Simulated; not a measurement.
# SO3 (sulfur trioxide): wB97X/6-311+G(d,p)

Aim: the energy change on altering one bond length of SO3 (sulfur trioxide) at wB97X/6-311+G**, from 2 runs. 

Program for the calculation: unnamed code.

36 further runs of the same task are left out: 2 that didn't finish, 34 set aside as unsound or not needed.

**What is known from experiment.**

Sulfur trioxide, SO₃, free molecule

The free SO₃ molecule is planar with D₃h symmetry, its three equivalent S–O bonds having strong multiple-bond character and a length of 1.4198 Å from infrared spectroscopy, a compiled value [8]. Removing one oxygen atom to leave SO₂ takes 342.7 kJ/mol in a reference compilation [7]. A static well depth exceeds the zero-kelvin dissociation energy by roughly 14 kJ/mol, the zero-point energy lost when the bond breaks.

For formation of the gas from the elements, reference works give enthalpies of −94.6 kcal/mol at 298.16 K [1], −94.39 kcal/mol at 298.15 K [2] and −395.4 kJ/mol [3]; these agree to within about 1 kJ/mol. The compiled standard molar entropy of the gas is 256.65 J/(mol K) at 298.15 K [4].

The electrons are firmly held, with a compiled first ionisation energy of 12.82 eV [6]. The oxygen atoms are only weakly basic: the compiled proton affinity is 588.3 kJ/mol [5], well below that of water.

The asymmetric stretch ν₃ is represented by an infrared band at 1396 cm⁻¹, assigned to SO₃ in an SO₂-containing mixed ice irradiated with soft X-rays at 50 K [9]. The same table also lists the band for unirradiated ice at 90 K [9], which makes its assignment to an irradiation product uncertain. It belongs in any case to a molecule in ice, and is a poor reference for the free molecule.

Sources

[1] a printed reference work, on thermodynamic properties and molecular dipole moments tables
[2] a printed reference work, on heats and free energies of formation of compounds
[3] a printed reference work, on standard thermodynamic properties of inorganic and organic substances
[4] a printed reference work, on thermochemical data of inorganic oxides and sulfates
[5] a printed reference work, on gas-phase proton affinities of small molecules
[6] a printed reference work, on ionisation energies of gas-phase atoms and small molecules
[7] a printed reference work, on melting points, boiling points and bond dissociation energies
[8] a printed reference work, on gas-phase molecular structures of inorganic molecules
[9] "The effect of broadband soft X-rays in SO2-containing ices: Implication on the photochemistry of ices towards young stellar objects" (2015, arXiv:1509.00237)

The runs below aren't set against these values.

### Step 1. Starting point

SO3 has 4 atoms, charge 0, and is taken as a singlet. As SMILES, `O=S(=O)=O`. The coordinates come from a PBE0-D4/def2-TZVP relaxation.

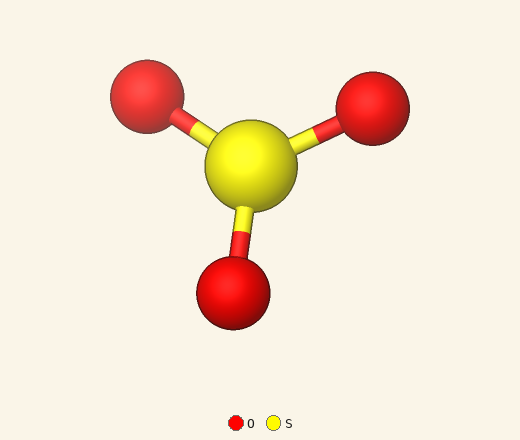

Viewed from a chosen angle; oxygen red, sulfur yellow.

### Step 2. A single-point energy at wB97X/6-311+G(d,p)

job.yaml

```yaml
crystal:
  periodic: [false, false, false]
  atoms:
    - {symbol: O, position_ang: [-1.121570, -0.684610, 0.536720]}
    - {symbol: S, position_ang: [0.000010, -0.000030, -0.000040]}
    - {symbol: O, position_ang: [1.308940, -0.327680, 0.440460]}
    - {symbol: O, position_ang: [-0.187380, 1.012320, -0.977150]}
basis:
  gaussian: {orbitals: 6-311+G_st__st_-spherical.json}
hamiltonian: {xc: {name: wB97X}}
accuracy: high
output: {orbitals: {seedname: orbitals}}
```

The basis set 6-311+G** is read from a file made from the Basis Set Exchange's data (not shown).

Run with:

```
$ dft run job.yaml --threads 1 --pin off --max-ram 3480MiB --events-out events.jsonl --progress --plain --runs-dir runs
```

What it wrote:

```text
Warning: RAYON_NUM_THREADS=1 ignored (pool sized by the plan → 1); use --threads N
Functional definition: wB97X
  name "wB97X"
  parameter omega = 0.3/bohr
  parameter cx = 0.157706
  parameter cx1 = 0.726479
  parameter cx2 = 1.04760
  parameter cx3 = -5.70635
  parameter cx4 = 13.2794
  parameter css1 = -4.33879
  parameter css2 = 18.2308
  parameter css3 = -31.7430
  parameter css4 = 17.2901
  parameter cos1 = 2.37031
  parameter cos2 = -11.3995
  parameter cos3 = 6.58405
  parameter cos4 = -3.78132
  exchange = spin_sum(e_x_unif_sr(omega)*poly(b97_u_x, 1 - cx, cx1, cx2, cx3, cx4)) + cx*exact_x_sr(omega)
      + exact_x_lr(omega)
  correlation = spin_sum(e_c_pw_same_spin*poly(b97_u_same, 1, css1, css2, css3, css4))
      + integral(e_c_pw_opposite_spin*poly(b97_u_opposite, 1, cos1, cos2, cos3, cos4))
1681 factors; integrals over basis functions are off by at most 3.8e-9 eV
318 factors; integrals over basis functions are off by at most 1.8e-9 eV
mean field evaluation 1: about -16964.7170 eV, gradient 7.5e1 eV
mean field evaluation 2: about -16961.6501 eV, gradient 9.1e1 eV
mean field evaluation 4: about -16973.6237 eV, gradient 6.0e-1 eV
mean field evaluation 8: about -16973.8266 eV, gradient 7.6e-2 eV
mean field evaluation 16: about -16973.8266 eV, gradient 3.5e-5 eV
mean field -16973.82658138 eV, -623.7766215927 hartree, gradient 7.5e-8 eV, S^2 0.000000; 0 other end points of the search recorded, 0 dependent functions left out
reference -16973.82657722 eV, -623.7766214400 hartree; 20, 20 occupied and 76, 76 virtual orbitals, 1681 factors
Total energy: -16973.82657722 eV, -623.7766214400 hartree
```

It took 14 s on 1 thread of Arm Neoverse V2, shared host; peak memory 0.43 GiB.

### Step 3. The distorted shape

input.yaml

```yaml
crystal:
  periodic: [false, false, false]
  atoms:
    - {symbol: O, position_ang: [-2.467478, -1.506113, 1.180838]}
    - {symbol: S, position_ang: [0.000010, -0.000030, -0.000040]}
    - {symbol: O, position_ang: [1.308940, -0.327680, 0.440460]}
    - {symbol: O, position_ang: [-0.187380, 1.012320, -0.977150]}
basis:
  gaussian:
    orbitals: 6-311+G_st__st_-spherical.json
hamiltonian:
  xc: {name: wB97X}
output: {orbitals: {seedname: orbitals}}
accuracy: high
```

The basis set 6-311+G** is read from a file made from the Basis Set Exchange's data (not shown).

Run with:

```
$ dft run input.yaml --threads 1 --pin off --max-ram 3480MiB --events-out events.jsonl --progress --plain --runs-dir runs
```

What it wrote, cut to the lines that bear on the results:

```text
Warning: RAYON_NUM_THREADS=1 ignored (pool sized by the plan → 1); use --threads N
[... 2 set-up lines as earlier in the session ...]
[...]
      + exact_x_lr(omega)
[...]
      + integral(e_c_pw_opposite_spin*poly(b97_u_opposite, 1, cos1, cos2, cos3, cos4))
1638 factors; integrals over basis functions are off by at most 1.9e-8 eV
355 factors; integrals over basis functions are off by at most 2.0e-9 eV
[...]
mean field -16968.28340166 eV, -623.5729134953 hartree, gradient 3.1e-8 eV, S^2 0.000000; 4 other end points of the search recorded, 0 dependent functions left out
reference -16968.28339747 eV, -623.5729133414 hartree; 20, 20 occupied and 76, 76 virtual orbitals, 1638 factors
Total energy: -16968.28339747 eV, -623.5729133414 hartree
```

Wall time 56 s (1 thread of Arm Neoverse V2, shared host); peak memory 0.43 GiB.

### Step 4. Summary of results

Level: wB97X/6-311+G**.

| quantity | value |
| --- | --- |
| first shape: total energy | -623.77662 Eh |
| first shape: HOMO energy | -12.57 eV |
| first shape: LUMO energy | -0.49 eV |
| first shape: HOMO–LUMO gap | 12.09 eV |
| distorted shape: total energy | -623.57291 Eh |
| distorted shape: HOMO energy | -12.48 eV |
| distorted shape: LUMO energy | -5.03 eV |
| distorted shape: HOMO–LUMO gap | 7.45 eV |
| energy change with the O1–S2 bond stretched from 1.419 to 3.123 Å | 5.543 eV |

What this shows: With the O1–S2 bond stretched from 1.419 to 3.123 Å the energy rises by 5.54 eV (128 kcal/mol). The first shape isn't relaxed at this level, so the change isn't measured from a minimum. A restricted reference can't describe the breaking bond well at this length.
